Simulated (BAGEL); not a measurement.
**B3LYP/cc-pVTZ (density fitting with qzvpp-jkfit) run of LiH (SMILES [LiH])**

Aim: the energy change on altering one bond length of LiH at B3LYP/cc-pVTZ (density fitting with qzvpp-jkfit), from 2 runs. 

The calculation is run with BAGEL 1.2.2.

17 further runs of the same task are left out: 17 set aside as unsound or not needed.

**Experimental background.**

Lithium hydride, LiH, free molecule: measured properties

For the X ¹Σ⁺ ground state, reference works give an equilibrium bond length of 1.596 Å [7], with 1.59535 Å [9] and 1.60 Å [10] as further compiled values. The harmonic wavenumber ω_e is 1405.6 cm⁻¹ [7] or 1405.7 cm⁻¹ [6], and the rotational constant B_e is 7.514 cm⁻¹ [7]. Taken with the bond length, this B_e fits ⁷LiH. A rotational constant given simply as B, 7.51 cm⁻¹ [8], matches B_e and not the slightly smaller constant of the vibrational ground level.

The compiled dipole moments are 5.884 D [11], 5.88 D [10] and −5.882 D [12]. The last follows a convention in which a positive sign would put the negative charge on lithium [12], so its minus sign means Li⁺H⁻.

Three lines of the A ¹Σ⁺ – X ¹Σ⁺ system of ⁷LiH were measured by laser-induced fluorescence in a cold supersonic beam, with lithium supplied by laser ablation [5]. From v″ = 0 to v′ = 3, R(0) lies at 805798.1 GHz and R(1) at 805702.4 GHz; from v″ = 1 to v′ = 6, R(0) lies at 797837.6 GHz [5]. The wavemeter's absolute accuracy was ±0.6 GHz, and the frequencies agree with earlier tabulated ones or, for untabulated lines, with values from Dunham coefficients [5]. Each is a transition between single rovibrational levels, to be compared with a calculated level difference and not with a vertical excitation energy.

The compiled energy for dissociation into gaseous atoms is 56 kcal/mol at 0 K [3], and the bond enthalpy at 298 K is 56.91 ± 0.01 kcal/mol [1]. The zero-point energy, about 2 kcal/mol, has to be added to the 0 K value before it is compared with a calculated well depth. The standard enthalpy of formation of the gas is 139.2 kJ/mol [15], which is consistent with the 298 K bond enthalpy.

The compiled electron affinity is 0.342 ± 0.012 eV [4]. Two further compiled values belong to the deuterated molecule, LiD: a first ionization energy of 7.7 ± 0.1 eV [13], and a quadrupole coupling eqQ at the deuteron of 0.033 ± 0.001 MHz, from molecular beam resonance [14]. The isotope shift of the ionization energy is well below the quoted uncertainty.

One compiled dissociation energy, 2.43 eV, is labelled as a room-temperature value [2]. The label is doubtful, since the figure matches the 0 K energy and falls below the 298 K enthalpy.

Sources

[1] a printed reference work, on ionic radii and diatomic bond strengths tables
[2] a printed reference work, on covalent bonding in s-state diatomic molecules
[3] a printed reference work, on heats of formation and dissociation energies
[4] a printed reference work, on electron affinities of molecules and radicals
[5] "A supersonic beam of cold lithium hydride molecules" (2006, arXiv:physics/0612163)
[6] a printed reference work, on ab initio calculations of small molecule properties
[7] a printed reference work, on spectroscopic constants of diatomic molecules
[8] a printed reference work, on rotational energy levels and spectroscopy of linear molecules
[9] a printed reference work, on spectroscopic constants of diatomic molecules
[10] a printed reference work, on bond lengths and dipole moments of small molecules
[11] a printed reference work, on electric dipole moments of small molecules
[12] a printed reference work, on semiempirical orbital calculations compared with observed diatomic molecules
[13] a printed reference work, on gas-phase ionization energies and ion formation enthalpies
[14] a printed reference work, on hyperfine interactions from molecular beam resonance spectroscopy
[15] a printed reference work, on thermodynamic formation data for lead, lithium, magnesium compounds

The runs below aren't set against these values.

## Step 1: Starting point

LiH has 2 atoms, charge 0, and is taken as a singlet. SMILES: `[LiH]`. Geometry: the measured bond length.

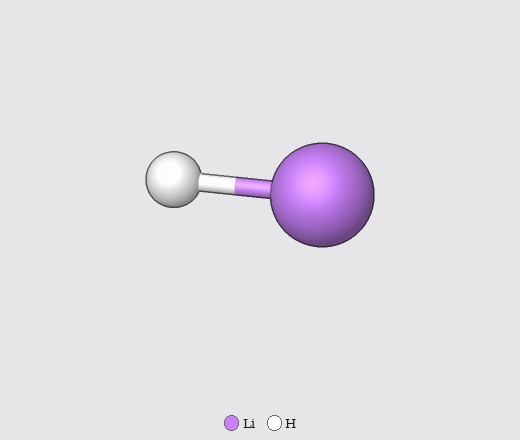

The structure, seen from a chosen angle (lithium purple, hydrogen white).

## Step 2: The energy at B3LYP/cc-pVTZ (density fitting with qzvpp-jkfit)

File dft.json:

```json
{ "bagel": [

{
  "title": "molecule",
  "basis": "cc-pvtz.json",
  "df_basis": "qzvpp-jkfit",
  "angstrom": "true",
  "geometry": [
    { "atom": "Li", "xyz": [    0.000000,    0.000000,    0.000000 ] },
    { "atom": "H", "xyz": [    0.000000,    0.000000,    1.595700 ] }
  ]
},
{
  "title": "ks",
  "xc_func": "b3lyp"
},
{
  "title": "print",
  "file": "orbitals.molden",
  "orbitals": "true"
}

]}
```

The basis set cc-pVTZ is read from a file made from the Basis Set Exchange's data (not shown).

Started as:

```bash
$ BAGEL_NUM_THREADS=1 BAGEL dft.json > dft.out
```

Log:

```text
* using 1 threads per process

  ===============================================================
  ===============================================================

  *** Geometry ***

  { "atom" : "Li", "xyz" : [      0.000000,      0.000000,      0.000000 ] },
  { "atom" : "H", "xyz" : [      0.000000,      0.000000,      3.015436 ] },

  Number of auxiliary basis functions:       69

  Since a DF basis is specified, we compute 2- and 3-index integrals:
    o Being stored without compression. Storage requirement is 0.001 GB

  Number of basis functions:       44
  Number of electrons      :        4

    * METHOD: MOLECULE                             0.02

  *** Kohn-Sham DFT ***

    * Removing 1560 points whose weight is below 1.00e-10
    * Grid points: 28252

  === Nuclear Repulsion ===
     0.9948810127

       - DIIS with orbital gradients will be used.

  === KS iteration (b3lyp / cc-pvtz.json) ===
      0         -7.64272062          0.03965696           0.04
      1         -8.06561928          0.01188862           0.03
      2         -8.08627216          0.00235351           0.03
      3         -8.08714750          0.00010361           0.03
      4         -8.08715208          0.00002897           0.03
      5         -8.08715219          0.00001006           0.03
      6         -8.08715221          0.00000042           0.03
      7         -8.08715221          0.00000009           0.03
      8         -8.08715221          0.00000000           0.03
    * SCF iteration converged.

    * Permanent dipole moment:
           (    0.000000,    -0.000000,     2.242514) a.u.

    * METHOD: KS                                   0.37

    * METHOD: PRINT                                0.00

  ===============================================================
```

It took 0.65 s on 1 thread of Intel Xeon Platinum 8488C (Sapphire Rapids), shared host; peak memory 0.09 GiB.

## Step 3: The distorted shape at the same level

File dft.json:

```json
{ "bagel" : [

{
  "title" : "molecule",
  "basis" : "cc-pvtz.json",
  "df_basis" : "qzvpp-jkfit",
  "angstrom" : true,
  "geometry" : [
    { "atom" : "Li", "xyz" : [       0.000000,       0.000000,      -1.276600 ] },
    { "atom" : "H", "xyz" : [       0.000000,       0.000000,       1.595700 ] }
  ]
},

{ "title" : "ks", "xc_func" : "b3lyp" },

{ "title" : "print", "file" : "orbitals.molden", "orbitals" : true }

]}
```

The basis set cc-pVTZ is read from a file made from the Basis Set Exchange's data (not shown).

Started as:

```bash
$ BAGEL_NUM_THREADS=1 BAGEL dft.json > dft.out
```

Log:

```text
* using 1 threads per process

  ===============================================================
  ===============================================================

  *** Geometry ***

  { "atom" : "Li", "xyz" : [      0.000000,      0.000000,     -2.412424 ] },
  { "atom" : "H", "xyz" : [      0.000000,      0.000000,      3.015436 ] },

  Number of auxiliary basis functions:       69

  Since a DF basis is specified, we compute 2- and 3-index integrals:
    o Being stored without compression. Storage requirement is 0.001 GB

  Number of basis functions:       44
  Number of electrons      :        4

    * METHOD: MOLECULE                             0.01

  *** Kohn-Sham DFT ***

    * Removing 964 points whose weight is below 1.00e-10
    * Grid points: 28848

  === Nuclear Repulsion ===
     0.5527039766

       - DIIS with orbital gradients will be used.

  === KS iteration (b3lyp / cc-pvtz.json) ===
      0         -7.09869983          0.01988329           0.04
      1         -7.84160994          0.02377853           0.04
      2         -7.53048376          0.01945187           0.03
      3         -7.97795579          0.01285008           0.03
      4         -8.00762302          0.00871785           0.03
      5         -8.01375625          0.00769989           0.03
      6         -8.01644582          0.00710346           0.03
      7         -8.01859144          0.00650408           0.03
      8         -8.02771463          0.00059905           0.03
      9         -8.02779440          0.00056349           0.03
     10         -8.02785310          0.00011248           0.03
     11         -8.02785558          0.00000785           0.03
     12         -8.02785560          0.00000165           0.03
     13         -8.02785560          0.00000004           0.03
     14         -8.02785560          0.00000001           0.03
    * SCF iteration converged.

    * Permanent dipole moment:
           (   -0.000000,    -0.000000,     3.143022) a.u.

    * METHOD: KS                                   0.54

    * METHOD: PRINT                                0.01

  ===============================================================
```

Wall time 0.85 s (1 thread of Intel Xeon Platinum 8488C (Sapphire Rapids), shared host); peak memory 0.09 GiB.

## Step 4: Results

Level: B3LYP/cc-pVTZ (density fitting with qzvpp-jkfit).

| quantity | value |
| --- | --- |
| first shape: total energy | -8.08715 Eh |
| first shape: dipole moment | 5.70 D |
| first shape: HOMO energy | -5.31 eV |
| first shape: LUMO energy | -1.37 eV |
| first shape: HOMO–LUMO gap | 3.94 eV |
| distorted shape: total energy | -8.02786 Eh |
| distorted shape: dipole moment | 7.99 D |
| distorted shape: HOMO energy | -4.51 eV |
| distorted shape: LUMO energy | -2.47 eV |
| distorted shape: HOMO–LUMO gap | 2.04 eV |
| energy change with the Li1–H2 bond stretched from 1.596 to 2.872 Å | 1.614 eV |

What this shows: One bond (distorted shape) is far stretched, which a spin-restricted single reference describes badly; a broken-symmetry solution may lie lower. With the Li1–H2 bond stretched from 1.596 to 2.872 Å the energy rises by 1.61 eV (156 kJ/mol). The first shape isn't relaxed at this level, so the change isn't measured from a minimum. A restricted reference can't describe the breaking bond well at this length.
